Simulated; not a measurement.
# HO2 (hydroperoxy): UMP2/STO-3G

What is the vertical electron affinity of HO2 (hydroperoxy) at UMP2/STO-3G? 

The results are computed with an electronic-structure code.

51 further runs of the same task are left out: 16 that didn't finish, 35 set aside as unsound or not needed.

**Experimental background.**

Laser magnetic resonance on the gaseous radical gives the rotational constants. An early determination, taken from a reference work, has A = 20.358 ± 0.003 cm⁻¹, B = 1.1179 ± 0.0008 cm⁻¹ and C = 1.0567 ± 0.0005 cm⁻¹ [3].

Matrix-isolation spectroscopy gives the vibrational fundamentals. A reference work lists the O–H stretch at 3414 cm⁻¹, the bend at 1389 cm⁻¹ and the O–O stretch at 1101 cm⁻¹ [8]. Infrared spectra of carbon-doped solid argon at 10 K, irradiated with vacuum-ultraviolet light, show a band at 1388.5 cm⁻¹ that is assigned to HOO and labelled ν₁ [7]. Its position is that of the bend, usually numbered ν₂. The O–H stretch needs the most care in a comparison: a harmonic calculation on the free molecule should lie higher by roughly 250 cm⁻¹, mostly through anharmonicity, with a matrix shift of some 20 cm⁻¹ included.

Electron spectroscopy of the gas gives a vertical ionisation energy of 11.5 eV for the outermost valence shell [1]. Another reference work gives a first ionisation energy of 11.35 ± 0.01 eV [2]. The lower figure is what would be expected of an adiabatic threshold, so the two need not conflict.

Thermochemical compilations give the enthalpy of formation of the gas from the elements. One evaluation has 15.2 kJ/mol at 0 K and 12.3 kJ/mol at 298 K [4]. An older 298 K value of 13.8 ± 3.3 kJ/mol [6] agrees with the latter within its uncertainty, whereas another old value, 22.2 ± 8 kJ/mol [5], is too high. Zero-point motion raises the 0 K enthalpy by roughly 15 kJ/mol over a purely electronic reaction energy, because the radical holds more zero-point energy than the H₂ and O₂ from which it is formed.

Sources

[1] a printed reference work, on molecular photoionization in astrophysics and aeronomy
[2] a printed reference work, on ionisation energies of gas-phase atoms and small molecules
[3] a printed reference work, on laser magnetic resonance spectra of gaseous free radicals
[4] a printed reference work, on gas-phase enthalpies of formation of atmospheric species
[5] a printed reference work, on heats of formation of free radicals
[6] a printed reference work, on standard thermodynamic properties of minerals and gases
[7] "Laboratory experiments on the low temperature formation of carbonaceous grains in the ISM" (2017, arXiv:1710.08445)
[8] a printed reference work, on vibrational frequencies of small inorganic molecules

This is context; the session makes no direct comparison.

### 1 Starting point

The species is HO2 (3 atoms), meant as a doublet with charge 0. SMILES: `[O]O`. The shape is that of a GFN2-xTB optimisation.

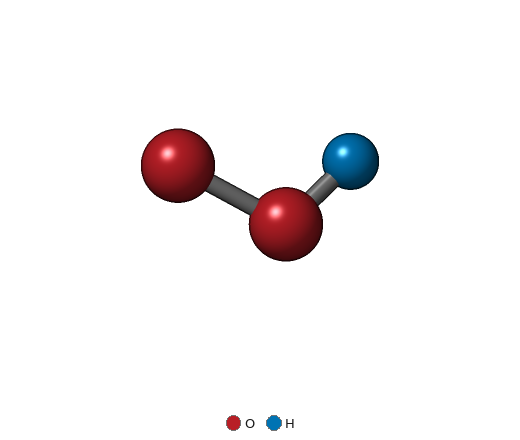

The structure, seen from a chosen angle (oxygen red, hydrogen blue).

### 2 The energy at UMP2/STO-3G

The input, in.yaml:

```yaml
crystal:
  periodic: [false, false, false]
  atoms:
    - symbol: O
      position_ang: [-0.366460, 0.947510, -0.094170]
    - symbol: O
      position_ang: [-0.239810, -0.346560, -0.168450]
    - symbol: H
      position_ang: [0.606270, -0.600950, 0.262620]
basis:
  gaussian:
    orbitals: STO-3G
magnetization:
  spin_polarized: true
  initial_magnetization: 1
correlation:
  method: mp2
  frozen_orbitals: {H: 0, O: 1}
accuracy: high
```

Run with:

```sh
$ dft run in.yaml --threads 1 --pin off --max-ram 2610MiB --events-out events.jsonl --progress --plain --runs-dir runs
```

The log of the run:

```text
Warning: RAYON_NUM_THREADS=1 ignored (pool sized by the plan → 1); use --threads N
Functional definition: HF
  name "HF"
  exchange = exact_x
  correlation = 0
168 factors; integrals over basis functions are off by at most 3.9e-8 eV
mean field evaluation 1: about -4030.1823 eV, gradient 1.4e1 eV
mean field evaluation 2: about -4030.2960 eV, gradient 1.4e1 eV
mean field evaluation 4: about -4032.2212 eV, gradient 2.8e0 eV
mean field evaluation 8: about -4032.5170 eV, gradient 1.4e-1 eV
mean field evaluation 16: about -4032.5141 eV, gradient 1.4e-8 eV
mean field evaluation 32: about -4032.4691 eV, gradient 1.2e0 eV
mean field -4032.51412797 eV, -148.1921608668 hartree, gradient 1.5e-8 eV, S^2 0.753210; 6 other end points of the search recorded, 0 dependent functions left out
2 core orbitals not correlated: weight in the atoms' cores, before any rotation towards them, 1.000 or more for the frozen orbitals, at most 0.000 for the correlated occupied ones
reference -4032.51412797 eV, -148.1921608668 hartree; 7, 6 occupied and 2, 3 virtual orbitals, 168 factors
second order -1.58666652 eV of doubles, -0.00000000 eV of singles
Total energy: -4034.10079450 eV, -148.2504697860 hartree
```

It took 0.1 s on 1 thread of Arm Neoverse V2, shared host.

### 3 The singlet anion at the same level

The input, input.yaml:

```yaml
basis:
  gaussian: {orbitals: STO-3G}
crystal:
  periodic: [false, false, false]
  atoms:
    - {symbol: O, position_ang: [-0.366460, 0.947510, -0.094170]}
    - {symbol: O, position_ang: [-0.239810, -0.346560, -0.168450]}
    - {symbol: H, position_ang: [0.606270, -0.600950, 0.262620]}
total_charge: -1
correlation: {method: mp2, frozen_orbitals: {H: 0, O: 1}}
accuracy: high
```

Run with:

```sh
$ dft run input.yaml --threads 1 --pin off --max-ram 2610MiB --events-out events.jsonl --progress --plain --runs-dir runs
```

The log of the run:

```text
Warning: RAYON_NUM_THREADS=1 ignored (pool sized by the plan → 1); use --threads N
Functional definition: HF
  name "HF"
  exchange = exact_x
  correlation = 0
168 factors; integrals over basis functions are off by at most 3.9e-8 eV
mean field evaluation 1: about -4023.0123 eV, gradient 2.1e1 eV
mean field evaluation 2: about -4023.1544 eV, gradient 2.1e1 eV
mean field evaluation 4: about -4024.8708 eV, gradient 1.3e0 eV
mean field evaluation 8: about -4024.8778 eV, gradient 1.2e-3 eV
mean field -4024.87778524 eV, -147.9115304475 hartree, gradient 2.1e-8 eV, S^2 0.000000; 0 other end points of the search recorded, 0 dependent functions left out
2 core orbitals not correlated: weight in the atoms' cores, before any rotation towards them, 1.000 or more for the frozen orbitals, at most 0.000 for the correlated occupied ones
reference -4024.87778524 eV, -147.9115304475 hartree; 7, 7 occupied and 2, 2 virtual orbitals, 168 factors
second order -1.23488616 eV of doubles, -0.00000000 eV of singles
Total energy: -4026.11267140 eV, -147.9569116768 hartree
```

Wall time 0.06 s (1 thread of Arm Neoverse V2, shared host).

### 4 Summary of results

At UMP2/STO-3G, 2 core orbitals frozen:

| quantity | value |
| --- | --- |
| doublet HO2: total energy | -148.25047 Eh |
| doublet HO2: correlation energy (2 core orbitals frozen) | -58.3 mEh |
| doublet HO2: ⟨S²⟩ of the reference determinant | 0.753 |
| singlet anion: total energy | -147.95691 Eh |
| singlet anion: correlation energy (2 core orbitals frozen) | -45.4 mEh |
| vertical electron affinity (to the singlet anion) | -7.988 eV |

In words: The anion lies 7.99 eV (771 kJ/mol) above the neutral: the electron isn't bound at this level, and such a value depends on the basis. Without diffuse functions anions come out too high. In a minimal basis such a difference can be off by several eV, whatever the method.
